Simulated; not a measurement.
# BeTe (F-43m): dielectric-dependent hybrid calculation, by script

The task is a dielectric-dependent hybrid calculation, for BeTe (F-43m).

The COD entry's cell or inner coordinates are ideal or old and differ from later refinements, so a difference from it is no clean test against experiment.

Program: an electronic-structure code, driven from Python. The levels of theory stand in the script. These are calculated values, not measurements.

**What is known from experiment.**

The cubic cell edge of zincblende BeTe is given as 5.627 Å, an experimental value quoted from earlier work [1], and as 5.626 Å in reference works [2, 3], one of which places it at room temperature [3]. Either serves to check a calculated lattice constant, though not at the level of the last digit. A compiled Be–Te bond length of 2.41 Å [4] is an old value, about 0.03 Å shorter than the cell edge implies, and the cell edge is the better reference.

Two experimental values of the absolute gap, 2.7 and 2.8 eV, are quoted from earlier work [1]. The gap is identified as indirect, with the conduction band minimum at X, on the strength of a band-structure calculation [1]. A calculation without spin-orbit coupling places the valence band maximum too low, and so overestimates this gap by roughly 0.3 eV relative to one that includes it.

Angle-resolved photoemission on a 100 nm film grown by molecular beam epitaxy on GaAs(100), with a Te-rich (2×1) surface, gives two energies relative to the valence band maximum. A peak near −1 eV is assigned, with the help of calculated spectra, to the split-off band close to Γ [1]; it approximates the spin-orbit splitting there. A non-dispersive peak at −5.5 eV is attributed to a high density of states near X in the lower valence bands [1], and is better compared with a density of states than with a single band energy.

Sources

[1] "The band structure of BeTe - a combined experimental and theoretical study" (1997, arXiv:cond-mat/9712266)
[2] a printed reference work, on cubic zinc sulfide structure type and related compounds
[3] a printed reference work, on general properties of tetrahedral semiconductors
[4] a printed reference work, on covalent radii and interatomic distances in crystals

The runs below aren't set against these values.

## Step 1: The structure

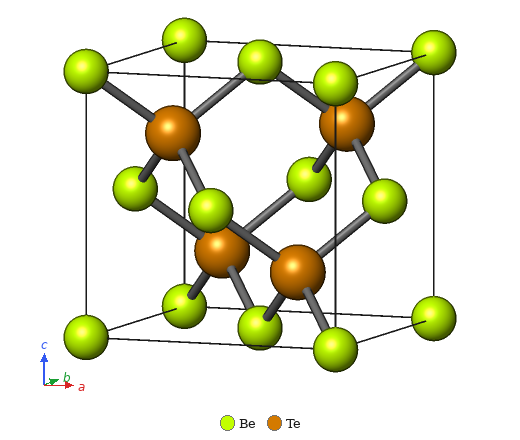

The structure that the script starts from, seen slightly off an axis (beryllium green, tellurium orange). The cell is the conventional one. Atoms on cell faces are repeated.

No structure file is read: the coordinates are typed or built in the script.

## Step 2: Script

ddh_bete.py

```python
"""Dielectric-dependent hybrid for BeTe."""

import warnings

import dft as az
import numpy as np


def count_gap(report):
    # lowest empty less highest filled band, counting bands; zero where they overlap
    return max(report.get("gap_by_band_count_ev") or 0.0, 0.0)

warnings.simplefilter("ignore", az.DeckWarning)

bete = (
    az.Lattice.from_parameters(3.917372, 3.917372, 3.917372, alpha=60.0, beta=60.0, gamma=60.0)
    .atom("Be", [0.0, 0.0, 0.0])
    .atom("Te", [0.25, 0.25, 0.25])
)

calculation = (
    bete.calculation()
    .kpoints(4)
    .basis(450)
    .occupations("fixed")
    .band_table()
)
semilocal = calculation.functional("pbesol").run(threads=1).report
hybrid = calculation.functional(exchange="pbesol", correlation="pbesol", exact_fraction="inverse_dielectric").run(threads=1).report
alpha = hybrid["hybrid"]["exact_exchange_fraction"]
print(f"fraction of exact exchange {alpha:.4f}, so eps_inf = {1 / alpha:.2f}")
print(f"gap by band count: {count_gap(semilocal):.3f} eV semilocal, {count_gap(hybrid):.3f} eV hybrid")
```

## Step 3: The calls as engine input

The engine receives this input (first run):

```yaml
crystal:
  lattice:
    a: 3.917372
    b: 3.917372
    c: 3.917372
    alpha: 60.0
    beta: 60.0
    gamma: 60.0
  atoms:
    - { symbol: Be, position: [0.0, 0.0, 0.0] }
    - { symbol: Te, position: [0.25, 0.25, 0.25] }
basis:
  ecutwfc: 450.0
kpoints:
  mp_grid:
    grid: [4, 4, 4]
hamiltonian:
  xc: pbesol
scf:
  occupations:
    method: fixed
output:
  eigenvalues: true
```

## Step 4: Launch

Command:

```console
> python ddh_bete.py
```

What it wrote:

```text
fraction of exact exchange 0.1314, so eps_inf = 7.61
gap by band count: 1.734 eV semilocal, 2.464 eV hybrid
```

It took 13 s on 1 thread of Intel Xeon 6975P-C (Granite Rapids), shared host; peak memory 0.83 GiB.

## Step 5: Inputs of later runs

The engine's inputs for the other runs:

Run 2, against run 1:

```diff
@@ -18 +18,5 @@
-  xc: pbesol
+  xc:
+    exchange: pbesol
+    correlation: pbesol
+    exx:
+      coeff: inverse_dielectric
```

## Step 6: The engine's runs

From the records of these 2 runs:

| run | functional | hamiltonian.xc.exchange | hamiltonian.xc.correlation | energy (eV/atom) | gap on the mesh (eV) | SCF cycles | CPU time (s) |
| --- | --- | --- | --- | --- | --- | --- | --- |
| 1 | pbesol | not set | not set | -3496.2339 | 1.73 | 6 | 0.42 |
| 2 | not set | pbesol | pbesol | -3503.2686 | 2.46 | 9 | 11 |

Totals hang on method, basis and potentials, so only like runs compare.

## Step 7: What came out

| quantity | value |
| --- | --- |
| runs compared | 2 |
| gap on the mesh | 1.73 (pbesol) to 2.46 eV (the functional composed in the script) |

**Reading.** The fraction is 0.1314, one over a mean dielectric constant (a third of the trace) of 7.61. It opens the gap from 1.734 to 2.464 eV, by 0.73 eV. Energy and stress may still move on a finer k-point mesh. Of the deposited cell: the entry's cell lengths or inner coordinates differ somewhat from later room-temperature determinations. Gaps and levels are Kohn-Sham values on a finite set of k-points, without spin-orbit coupling. The gaps are those of a coarse mesh; the run finds the dielectric constant of the semilocal functional on meshes of its own.
